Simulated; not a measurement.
**MgBr2: energy and stress against strain**

This session takes MgBr2 and sets out to see how energy and stress answer to the strain pattern (0, 0, 0, 1, 0, 0).

The COD entry's cell or inner coordinates are ideal or old and differ from later refinements, so a difference from it is no clean test against experiment.

Method: DFT r2SCAN, scalar-relativistic, plane waves, PAW.

**What is known from experiment.**

All values here come from reference works and suit coarse checks rather than fine tests. The solid has a standard molar entropy of 117.2 J/(mol K) [5]. It melts at 984 K with an enthalpy of fusion of 39.3 kJ/mol [4].

The standard enthalpy of formation from the elements is given as −518.6 ± 4.2 kJ/mol [6]; other compilations give about −524 kJ/mol. An older value for the CdI₂-type solid is −123.7 kcal/mol [7], within about 1 kJ/mol of the first. The standard state of bromine is the liquid, so a calculation that starts from free Br₂ molecules gives a more negative result, by roughly 30 kJ/mol.

The lattice energy, taken to gaseous ions and not to neutral atoms, is 2451 kJ/mol from a Born–Fajans–Haber cycle [1].

Two other thermochemical cycles give 571 kcal/mol [2] and, at 0 K, 572 kcal/mol [3], about 60 kJ/mol lower. The first of these is an old value, and newer data give a somewhat higher one; the second, being nearly equal, is open to the same doubt.

The density of 3.72 g/cm³ [8] is also doubtful as a measure of cell volume, since the accepted lattice parameters imply about 3.9 g/cm³.

Sources

[1] a printed reference work, on lattice energies and chemical hardness of ionic crystals
[2] a printed reference work, on lattice energies of ionic metal halides
[3] a printed reference work, on lattice energies and ionic character of metal halides
[4] a printed reference work, on enthalpies of fusion of inorganic substances
[5] a printed reference work, on thermodynamic and physical properties of inorganic compounds
[6] a printed reference work, on thermodynamic data and electrode potentials of magnesium compounds
[7] a printed reference work, on structure and formation heats of inorganic solids
[8] a printed reference work, on physical properties of inorganic compounds

The runs below aren't set against these values.

## Step 1: The system as given

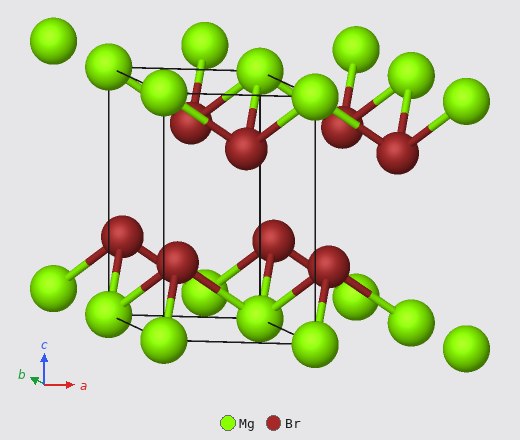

Start, viewed slightly off an axis; magnesium green, bromine red. 2×2×1 cells are drawn. Atoms on the faces are drawn again on the opposite ones.

As a file:

```cif
data_structure
_symmetry_space_group_name_H-M 'P-3m1'
_symmetry_Int_Tables_number 164
_cell_length_a 3.8100
_cell_length_b 3.8100
_cell_length_c 6.2600
_cell_angle_alpha 90.000
_cell_angle_beta 90.000
_cell_angle_gamma 120.000
_cell_volume 78.70
loop_
_atom_site_label
_atom_site_type_symbol
_atom_site_symmetry_multiplicity
_atom_site_Wyckoff_symbol
_atom_site_fract_x
_atom_site_fract_y
_atom_site_fract_z
_atom_site_occupancy
Mg1 Mg 1 a 0.00000 0.00000 0.00000 1
Br1 Br 2 d 0.33333 0.66667 0.25000 1
```

The cell is taken as given, not relaxed at this level.

## Step 2: The reference cell

Reference values: F = -7517.2289 eV; pressure -0.28 GPa; largest force 0.437 eV/Å; gap on the mesh 5.11 eV. It was computed beforehand with the settings of the runs below.

## Step 3: The scan: energy and stress against strain

The cell is strained by ε times the Voigt pattern (0, 0, 0, 1, 0, 0) (xx, yy, zz, yz, xz, xy; engineering shear), with fractional coordinates fixed (clamped ions). The stress on the pattern is the sum of the stress components weighted by it, tension positive.

## Step 4: Point ε = -0.1000

Contents of input.yaml:

```yaml
crystal:
  lattice:
    - [3.8100013907, 0.0, 0.0]
    - [-1.9050006953, 3.2995579928, -0.1649778996]
    - [0.0, -0.313, 6.26]
  atoms:
    - { symbol: Mg, position: [0.0, 0.0, 0.0] }
    - { symbol: Br, position: [0.3333333333, 0.6666666667, 0.25] }
    - { symbol: Br, position: [0.6666666667, 0.3333333333, 0.75] }
basis:
  ecutwfc: 500
kpoints:
  mp_grid: { grid: [6, 6, 4] }
hamiltonian:
  xc: r2scan
scf:
  occupations: { method: gaussian, width: 0.05 }
output:
  forces: true
  stress: true
  eigenvalues: true
```

Launch:

```sh
> dft run input.yaml --threads 1 --pin off --max-ram 2560MiB --backend cpu --events-out ev --progress --plain --runs-dir out
```

The log of the run (excerpt; [...] marks lines left out):

```text
Warning: RAYON_NUM_THREADS=1 ignored (pool sized by the plan → 1); use --threads N
[...]
Pseudopotentials: kind: paw
Pseudopotential: Mg, paw, valence charge 10, recommended cutoff 500 eV (meta_gga), Mg.paw
Pseudopotential: Br, paw, valence charge 7, recommended cutoff 500 eV (meta_gga), Br.paw
Functional definition: r2SCAN
[...]
Crystal: 3 atoms, lattice volume = 78.500 Å³
Basis set: ecut = 500 eV, 1959 PW (Γ), exchange–correlation on 120×120×192 points (64 copies of the dense FFT grid, shifted against one another)
Bands: 16, of which v1, the nominal top of the filled ones, is band 12 counted from 1 (11 counted from 0)
Symmetry: 4 space group operations
Space group: C2/m (ITA 12), of the structure as read, at distance tolerance 4.3e-5 Å
k-points: 47 of 144
[...]
SCF iter   1: F=—  HF=-7517.138384 eV  |F-HF|=—  |Δ(HF+E_count)|=         —  Δρ=4.66e-3  dr2=1.95e-2  dr2_τ=7.22e-3  ethr=1.77e-3  ⟨swp⟩=6.1  Hψ=4539  notcnv=0
[...]
SCF iter   6: F=-7517.171101 eV  HF=-7517.171101 eV  |F-HF|=6.16e-9  |Δ(HF+E_count)|=   1.78e-7  Δρ=3.71e-6  dr2=9.65e-9  dr2_τ=3.99e-10  ethr=4.17e-10  ⟨swp⟩=6.8  Hψ=3943  notcnv=0
[...]
SCF converged after 6 iterations
Free energy (F): -7517.171101 eV
[...]
E sigma→0 (E₀):  -7517.171101 eV
Fermi energy:    5.096526 eV
[...]
--- Forces (eV/Å), atoms counted from 1 ---
  atom   1  Mg     0.00000000     0.00000000     0.00000000
  atom   2  Br     0.00000000     0.29529664    -0.34292222
  atom   3  Br    -0.00000000    -0.29529664     0.34292222
[...]
--- Stress (GPa, compression-positive) ---
        0.290973       0.000000       0.000000
        0.000000       1.044659       2.468748
        0.000000       2.468748      -0.481346
  P = ⅓ Tr σ = 0.2848 GPa (2.848 kbar)
--- Band table (eV; the first three rows and the last of 47) ---
  k-point 0: bands = ["-74.7092", "-39.8228", "-39.8126", "-39.7866", "-11.7929", "-11.0993", "-1.0305", "2.0063", "2.0984", "2.2878", "2.5541", "2.5804", "7.6127", "9.2892", "12.0628", "12.6183"]
[...]
```

It took 7.2 s on 1 thread of Arm Neoverse V2, shared host; peak memory 0.54 GiB.

## Step 5: Point ε = 0.0750

input.yaml: that of step 4 with these lines changed.

```diff
@@ -3,4 +3,4 @@
     - [3.8100013907, 0.0, 0.0]
-    - [-1.9050006953, 3.2995579928, -0.1649778996]
-    - [0.0, -0.313, 6.26]
+    - [-1.9050006953, 3.2995579928, 0.1237334247]
+    - [0.0, 0.23475, 6.26]
   atoms:
```

Launch:

```sh
> dft run input.yaml --threads 1 --pin off --max-ram 2560MiB --backend cpu --events-out ev --progress --plain --runs-dir out
```

The log of the run (excerpt; [...] marks lines left out):

```text
Warning: RAYON_NUM_THREADS=1 ignored (pool sized by the plan → 1); use --threads N
[...]
Pseudopotentials: kind: paw
Pseudopotential: Mg, paw, valence charge 10, recommended cutoff 500 eV (meta_gga), Mg.paw
Pseudopotential: Br, paw, valence charge 7, recommended cutoff 500 eV (meta_gga), Br.paw
Functional definition: r2SCAN
[...]
Crystal: 3 atoms, lattice volume = 78.586 Å³
Basis set: ecut = 500 eV, 1963 PW (Γ), exchange–correlation on 120×120×192 points (64 copies of the dense FFT grid, shifted against one another)
Bands: 16, of which v1, the nominal top of the filled ones, is band 12 counted from 1 (11 counted from 0)
Symmetry: 4 space group operations
Space group: C2/m (ITA 12), of the structure as read, at distance tolerance 4.3e-5 Å
k-points: 47 of 144
[...]
SCF iter   1: F=—  HF=-7517.167737 eV  |F-HF|=—  |Δ(HF+E_count)|=         —  Δρ=4.66e-3  dr2=1.95e-2  dr2_τ=7.06e-3  ethr=1.77e-3  ⟨swp⟩=6.2  Hψ=4580  notcnv=0
[...]
SCF iter   6: F=-7517.200352 eV  HF=-7517.200352 eV  |F-HF|=5.73e-9  |Δ(HF+E_count)|=   1.76e-7  Δρ=3.67e-6  dr2=9.85e-9  dr2_τ=3.82e-10  ethr=4.17e-10  ⟨swp⟩=6.8  Hψ=3861  notcnv=0
[...]
SCF converged after 6 iterations
Free energy (F): -7517.200352 eV
[...]
E sigma→0 (E₀):  -7517.200352 eV
Fermi energy:    5.088067 eV
[...]
--- Forces (eV/Å), atoms counted from 1 ---
  atom   1  Mg     0.00000000     0.00000000     0.00000000
  atom   2  Br    -0.00000000    -0.19538632    -0.38455556
  atom   3  Br     0.00000000     0.19538632     0.38455556
[...]
--- Stress (GPa, compression-positive) ---
        0.493258      -0.000000      -0.000000
       -0.000000       0.351075      -1.537351
       -0.000000      -1.537352      -0.834390
  P = ⅓ Tr σ = 0.0033 GPa (0.033 kbar)
--- Band table (eV; the first three rows and the last of 47) ---
  k-point 0: bands = ["-74.7304", "-39.8443", "-39.8211", "-39.8195", "-11.7953", "-11.1112", "-1.0296", "1.9979", "2.0907", "2.3317", "2.4947", "2.5683", "7.6078", "9.2812", "12.1343", "12.4935"]
[...]
```

It took 7.1 s on 1 thread of Arm Neoverse V2, shared host; peak memory 0.54 GiB.

## Step 6: Point ε = -0.0500

input.yaml: that of step 5 with these lines changed.

```diff
@@ -3,4 +3,4 @@
     - [3.8100013907, 0.0, 0.0]
-    - [-1.9050006953, 3.2995579928, 0.1237334247]
-    - [0.0, 0.23475, 6.26]
+    - [-1.9050006953, 3.2995579928, -0.0824889498]
+    - [0.0, -0.1565, 6.26]
   atoms:
```

Launch:

```sh
> dft run input.yaml --threads 1 --pin off --max-ram 2560MiB --backend cpu --events-out ev --progress --plain --runs-dir out
```

The log of the run (excerpt; [...] marks lines left out):

```text
Warning: RAYON_NUM_THREADS=1 ignored (pool sized by the plan → 1); use --threads N
[...]
Pseudopotentials: kind: paw
Pseudopotential: Mg, paw, valence charge 10, recommended cutoff 500 eV (meta_gga), Mg.paw
Pseudopotential: Br, paw, valence charge 7, recommended cutoff 500 eV (meta_gga), Br.paw
Functional definition: r2SCAN
[...]
Crystal: 3 atoms, lattice volume = 78.647 Å³
Basis set: ecut = 500 eV, 1975 PW (Γ), exchange–correlation on 120×120×192 points (64 copies of the dense FFT grid, shifted against one another)
Bands: 16, of which v1, the nominal top of the filled ones, is band 12 counted from 1 (11 counted from 0)
Symmetry: 4 space group operations
Space group: C2/m (ITA 12), of the structure as read, at distance tolerance 4.3e-5 Å
k-points: 47 of 144
[...]
SCF iter   1: F=—  HF=-7517.182852 eV  |F-HF|=—  |Δ(HF+E_count)|=         —  Δρ=4.67e-3  dr2=1.98e-2  dr2_τ=6.96e-3  ethr=1.77e-3  ⟨swp⟩=6.1  Hψ=4588  notcnv=0
[...]
SCF iter   6: F=-7517.215168 eV  HF=-7517.215168 eV  |F-HF|=5.45e-9  |Δ(HF+E_count)|=   1.75e-7  Δρ=3.64e-6  dr2=9.45e-9  dr2_τ=3.74e-10  ethr=4.17e-10  ⟨swp⟩=6.8  Hψ=3878  notcnv=0
[...]
SCF converged after 6 iterations
Free energy (F): -7517.215168 eV
[...]
E sigma→0 (E₀):  -7517.215168 eV
Fermi energy:    5.057508 eV
[...]
--- Forces (eV/Å), atoms counted from 1 ---
  atom   1  Mg    -0.00000000     0.00000000     0.00000000
  atom   2  Br     0.00000000     0.13868160    -0.41355675
  atom   3  Br    -0.00000000    -0.13868160     0.41355675
[...]
--- Stress (GPa, compression-positive) ---
        0.183995       0.000000       0.000000
        0.000000       0.439550       1.153010
        0.000000       1.153009      -1.052691
  P = ⅓ Tr σ = -0.1430 GPa (-1.430 kbar)
--- Band table (eV; the first three rows and the last of 47) ---
  k-point 0: bands = ["-74.7435", "-39.8500", "-39.8431", "-39.8307", "-11.7972", "-11.1205", "-1.0303", "2.0120", "2.0624", "2.3612", "2.5070", "2.5091", "7.6059", "9.2691", "12.1617", "12.4294"]
[...]
```

Run time: 7.2 s. Hardware: 1 thread of Arm Neoverse V2, shared host; peak memory 0.54 GiB.

## Step 7: ε = 0.0250

input.yaml: that of step 6 with these lines changed.

```diff
@@ -3,4 +3,4 @@
     - [3.8100013907, 0.0, 0.0]
-    - [-1.9050006953, 3.2995579928, -0.0824889498]
-    - [0.0, -0.1565, 6.26]
+    - [-1.9050006953, 3.2995579928, 0.0412444749]
+    - [0.0, 0.07825, 6.26]
   atoms:
```

Launch:

```sh
> dft run input.yaml --threads 1 --pin off --max-ram 2560MiB --backend cpu --events-out ev --progress --plain --runs-dir out
```

The log of the run (excerpt; [...] marks lines left out):

```text
Warning: RAYON_NUM_THREADS=1 ignored (pool sized by the plan → 1); use --threads N
[...]
Pseudopotentials: kind: paw
Pseudopotential: Mg, paw, valence charge 10, recommended cutoff 500 eV (meta_gga), Mg.paw
Pseudopotential: Br, paw, valence charge 7, recommended cutoff 500 eV (meta_gga), Br.paw
Functional definition: r2SCAN
[...]
Crystal: 3 atoms, lattice volume = 78.684 Å³
Basis set: ecut = 500 eV, 1981 PW (Γ), exchange–correlation on 120×120×192 points (64 copies of the dense FFT grid, shifted against one another)
Bands: 16, of which v1, the nominal top of the filled ones, is band 12 counted from 1 (11 counted from 0)
Symmetry: 4 space group operations
Space group: C2/m (ITA 12), of the structure as read, at distance tolerance 4.3e-5 Å
k-points: 47 of 144
[...]
SCF iter   1: F=—  HF=-7517.193400 eV  |F-HF|=—  |Δ(HF+E_count)|=         —  Δρ=4.67e-3  dr2=1.99e-2  dr2_τ=6.91e-3  ethr=1.77e-3  ⟨swp⟩=6.1  Hψ=4541  notcnv=0
[...]
SCF iter   6: F=-7517.225670 eV  HF=-7517.225670 eV  |F-HF|=5.24e-9  |Δ(HF+E_count)|=   1.69e-7  Δρ=3.63e-6  dr2=9.74e-9  dr2_τ=3.71e-10  ethr=4.17e-10  ⟨swp⟩=6.8  Hψ=3875  notcnv=0
[...]
SCF converged after 6 iterations
Free energy (F): -7517.225670 eV
[...]
E sigma→0 (E₀):  -7517.225670 eV
Fermi energy:    5.052101 eV
[...]
--- Forces (eV/Å), atoms counted from 1 ---
  atom   1  Mg     0.00000000     0.00000000     0.00000000
  atom   2  Br    -0.00000000    -0.06575571    -0.43110339
  atom   3  Br     0.00000000     0.06575571     0.43110339
[...]
--- Stress (GPa, compression-positive) ---
        0.261372      -0.000000      -0.000000
       -0.000000       0.192604      -0.532223
       -0.000000      -0.532223      -1.193055
  P = ⅓ Tr σ = -0.2464 GPa (-2.464 kbar)
--- Band table (eV; the first three rows and the last of 47) ---
  k-point 0: bands = ["-74.7521", "-39.8558", "-39.8478", "-39.8454", "-11.7983", "-11.1258", "-1.0303", "2.0191", "2.0477", "2.3998", "2.4665", "2.5000", "7.6042", "9.2638", "12.2215", "12.3471"]
[...]
```

It took 7.1 s on 1 thread of Arm Neoverse V2, shared host; peak memory 0.54 GiB.

(Part 1 of 2 ends here.)
